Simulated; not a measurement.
# One shape, several levels: quartet NO2

Wanted: a comparison of 4 runs (UHF/3-21G, UPBE0/cc-pVTZ, RPA@PBE/cc-pVTZ, UCCSD/cc-pVTZ) of quartet NO2. 

The calculation is run with an electronic-structure code.

34 further runs of the same task are left out: 34 set aside as unsound or not needed.

**Experimental background.**

Nitrogen dioxide is a bent molecule. In the gas phase, a compiled structure gives an N–O bond length of 1.188 ± 0.005 Å and an O–N–O angle of 134.10 ± 0.25° [4].

Its compiled enthalpy of formation from the elements, for the ideal gas at 0 K, is 8.59 ± 0.2 kcal/mol [1]. At 298 K, reference works give 34.23 ± 0.5 kJ/mol [2] and 7.93 kcal/mol [3]. The second of these is about 33 kJ/mol, so the two differ by roughly 1 kJ/mol, more than the uncertainty attached to the first. The molar heat capacity of the gas at constant volume is listed as 6.9 cal/(mol K) at room temperature [8].

The first adiabatic ionisation energy is 9.586 ± 0.002 eV [6] and the electron affinity 2.273 eV [7], both compiled values. The gas-phase proton affinity is tabulated as 591.0 kJ/mol [5]. For the oxygen 1s level, a compilation of gas-phase photoelectron data gives a binding energy of 541.3 eV [11].

The permanent electric dipole moment is listed as 0.316 × 10⁻¹⁸ esu cm, and the mean polarisability volume as 30.2 × 10⁻²⁵ cm³ [9].

In the near infrared, the ν₁+3ν₃ combination band of the main isotopologue, ¹⁶O¹⁴N¹⁶O, is centred at 5984.7 cm⁻¹, a value quoted from earlier work [10]. The same band of ¹⁸O¹⁴N¹⁸O was first observed at 5854 cm⁻¹, with a Fourier-transform spectrometer coupled to an optical cavity that lengthens the absorption path [10]. That measurement was made at room temperature on a gas mixture at a total pressure of 8.2 mbar, prepared by oxygen exchange between NO₂ and H₂¹⁸O [10]. Replacing both oxygen atoms thus lowers the band centre by about 131 cm⁻¹. Because of anharmonicity, both centres lie below the corresponding sums of harmonic wavenumbers.

Sources

[1] a printed reference work, on enthalpies of formation of small gas molecules
[2] a printed reference work, on thermodynamic properties of minerals and nitrogen compounds
[3] a printed reference work, on thermochemical properties of nickel, niobium and nitrogen compounds
[4] a printed reference work, on bond lengths and angles of inorganic molecules
[5] a printed reference work, on gas-phase proton affinities and ionisation energies
[6] a printed reference work, on ionisation energies of gas-phase atoms and small molecules
[7] a printed reference work, on electron affinities and ionization of atoms and molecules
[8] a printed reference work, on kinetic theory and specific heats of gases
[9] a printed reference work, on physical properties of adsorbate gases and vapors
[10] "Experimental observation of the ν1+3ν3 combination bands of 16O14N18O and 18O14N18O in the near infrared spectral region" (2024, doi:10.1016/j.heliyon.2024.e24853)
[11] a printed reference work, on core-level binding energies from photoelectron spectroscopy

The runs below aren't set against these values.

### Step 1. The structure to begin with

The species is NO2 (3 atoms), meant as a quartet with charge 0. SMILES of the parent species: `[O]N=O`. The shape is that of a PBE0-D4/def2-TZVP optimisation. That shape belongs to the parent species and isn't relaxed for this state.

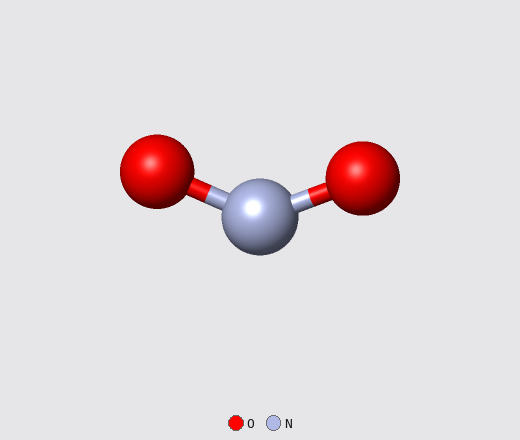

The structure, seen from a chosen angle (oxygen red, nitrogen light blue).

### Step 2. The energy at UHF/3-21G (run 1)

in.yaml reads:

```yaml
crystal:
  periodic: [false, false, false]
  atoms:
    - symbol: O
      position_ang: [0.209760, -1.082190, 0.000620]
    - symbol: N
      position_ang: [-0.265470, -0.009110, -0.145890]
    - symbol: O
      position_ang: [0.055690, 1.091300, 0.145270]
basis:
  gaussian: {orbitals: 3-21G.json}
total_charge: 0
magnetization: {spin_polarized: true, initial_magnetization: 3}
hamiltonian: {xc: hf}
accuracy: high
output: {orbitals: {seedname: orbitals}}
```

The basis set 3-21G is read from a file made from the Basis Set Exchange's data (not shown).

Launch:

```console
$ dft run in.yaml --threads 1 --pin off --max-ram 3480MiB --events-out events.jsonl --progress --plain --runs-dir runs
```

Standard output:

```text
Warning: RAYON_NUM_THREADS=1 ignored (pool sized by the plan → 1); use --threads N
Functional definition: HF
  name "HF"
  exchange = exact_x
  correlation = 0
528 factors; integrals over basis functions are off by at most 6.5e-9 eV
mean field evaluation 1: about -5515.6928 eV, gradient 1.6e1 eV
mean field evaluation 2: about -5515.7045 eV, gradient 1.6e1 eV
mean field evaluation 4: about -5517.2905 eV, gradient 2.7e0 eV
mean field evaluation 8: about -5517.4192 eV, gradient 2.4e-1 eV
mean field evaluation 16: about -5517.4111 eV, gradient 7.4e-1 eV
mean field evaluation 32: about -5517.4216 eV, gradient 4.0e-2 eV
mean field evaluation 64: about -5517.4163 eV, gradient 1.6e-2 eV
mean field evaluation 96: about -5517.4212 eV, gradient 1.8e-3 eV
mean field evaluation 128: about -5517.4157 eV, gradient 1.4e-2 eV
mean field evaluation 160: about -5517.4024 eV, gradient 7.6e-1 eV
mean field evaluation 192: about -5517.4210 eV, gradient 9.7e-6 eV
mean field -5517.42161481 eV, -202.7615045015 hartree, gradient 7.1e-8 eV, S^2 3.773406; 6 other end points of the search recorded, 0 dependent functions left out
reference -5517.42161481 eV, -202.7615045015 hartree; 13, 10 occupied and 14, 17 virtual orbitals, 528 factors
Total energy: -5517.42161481 eV, -202.7615045015 hartree
```

Wall time 0.5 s (1 thread of Arm Neoverse V2, shared host).

### Step 3. A single-point energy at UPBE0/cc-pVTZ (run 2)

molecule.yaml reads:

```yaml
crystal:
  periodic: [false, false, false]
  atoms:
    - {symbol: O, position_ang: [0.209760, -1.082190, 0.000620]}
    - {symbol: "N", position_ang: [-0.265470, -0.009110, -0.145890]}
    - {symbol: O, position_ang: [0.055690, 1.091300, 0.145270]}
basis:
  gaussian:
    orbitals: cc-pVTZ
magnetization:
  spin_polarized: true
  initial_magnetization: 3
hamiltonian:
  xc: {name: PBE0}
accuracy: high
output:
  orbitals: {seedname: orbitals}
```

Launch:

```console
$ dft run molecule.yaml --threads 1 --pin off --max-ram 3480MiB --events-out events.jsonl --progress --plain --runs-dir runs
```

Standard output:

```text
Warning: RAYON_NUM_THREADS=1 ignored (pool sized by the plan → 1); use --threads N
Functional definition: PBE0
  name "PBE0"
  parameter a = 0.25
  parameter kappa = 0.804
  parameter beta = 0.06672455060314922
  exchange = (1 - a)*pbe_x(kappa = kappa, mu = beta*pi^2/3) + a*exact_x
  correlation = pbe_c(beta = beta)
1456 factors; integrals over basis functions are off by at most 2.5e-9 eV
mean field evaluation 1: about -5571.3206 eV, gradient 1.6e1 eV
mean field evaluation 2: about -5571.8523 eV, gradient 1.0e1 eV
mean field evaluation 4: about -5572.1454 eV, gradient 1.5e0 eV
mean field evaluation 8: about -5572.3474 eV, gradient 3.0e-2 eV
mean field evaluation 16: about -5572.3474 eV, gradient 1.6e-5 eV
mean field evaluation 32: about -5572.2862 eV, gradient 2.6e-1 eV
mean field -5572.34738754 eV, -204.7799894193 hartree, gradient 1.6e-8 eV, S^2 3.761198; 1 other end points of the search recorded, 0 dependent functions left out
reference -5572.34738854 eV, -204.7799894561 hartree; 13, 10 occupied and 77, 80 virtual orbitals, 1456 factors
Total energy: -5572.34738854 eV, -204.7799894561 hartree
```

Run time: 6.6 s. Hardware: 1 thread of Arm Neoverse V2, shared host; peak memory 0.25 GiB.

Run 3 isn't shown in full; the table further down has it.

### Step 4. A single-point energy at UCCSD/cc-pVTZ (run 4)

input.yaml reads:

```yaml
crystal:
  periodic: [false, false, false]
  atoms:
    - symbol: O
      position_ang: [0.209760, -1.082190, 0.000620]
    - symbol: "N"
      position_ang: [-0.265470, -0.009110, -0.145890]
    - symbol: O
      position_ang: [0.055690, 1.091300, 0.145270]
basis:
  gaussian:
    orbitals: cc-pVTZ
accuracy: high
correlation:
  method: ccsd
  frozen_orbitals: {"N": 1, O: 1}
scf:
  omitted_lower_state_checks: [cluster_reference, increment]
magnetization:
  spin_polarized: true
  initial_magnetization: 3
```

Launch:

```console
$ dft run input.yaml --threads 1 --pin off --max-ram 3480MiB --events-out events.jsonl --progress --plain --runs-dir runs
```

Standard output, shortened:

```text
Warning: RAYON_NUM_THREADS=1 ignored (pool sized by the plan → 1); use --threads N
[... 2 set-up lines as earlier in the session ...]
[...]
1456 factors; integrals over basis functions are off by at most 2.5e-9 eV
[...]
mean field -5551.59716791 eV, -204.0174329129 hartree, gradient 3.1e-8 eV, S^2 3.793060; 4 other end points of the search recorded, 0 dependent functions left out
3 core orbitals not correlated: weight in the atoms' cores, before any rotation towards them, 1.000 or more for the frozen orbitals, at most 0.000 for the correlated occupied ones
reference -5551.59716791 eV, -204.0174329129 hartree; 10, 7 occupied and 77, 80 virtual orbitals, 1456 factors
second order -15.25195089 eV of doubles, -0.00000000 eV of singles
cycle   1  -15.31326846 eV  change   -6.1e-2 eV  update   9.6e-2
[...]
cycle  23  -15.90247373 eV  change  -7.4e-10 eV  update  8.3e-10
Total energy: -5567.49964164 eV, -204.6018380436 hartree
Checks for a lower state left out: cluster_reference, increment
```

Run time: 14 s. Hardware: 1 thread of Arm Neoverse V2, shared host; peak memory 0.75 GiB.

### Step 5. The series

| run | level | frozen core orbitals | energy (Eh) | ⟨S²⟩ | wall time |
| --- | --- | --- | --- | --- | --- |
| 1 | UHF/3-21G | – | -202.761505 | 3.773 | 0.5 s |
| 2 | UPBE0/cc-pVTZ | – | -204.779989 | 3.761 | 6.6 s |
| 3 | RPA@PBE/cc-pVTZ | 3 | -204.884019 | 3.755 | 14 s |
| 4 | UCCSD/cc-pVTZ | 3 | -204.601838 | 3.793 | 14 s |

### Step 6. Outcome

```
                                          quantity          value
                               run 4: total energy  -204.60184 Eh
run 4: correlation energy (3 core orbitals frozen)     -584.4 mEh
          run 4: ⟨S²⟩ of the reference determinant          3.793
                              run 4: T1 diagnostic          0.027
```

All runs together took 35 s, the longest 14 s.
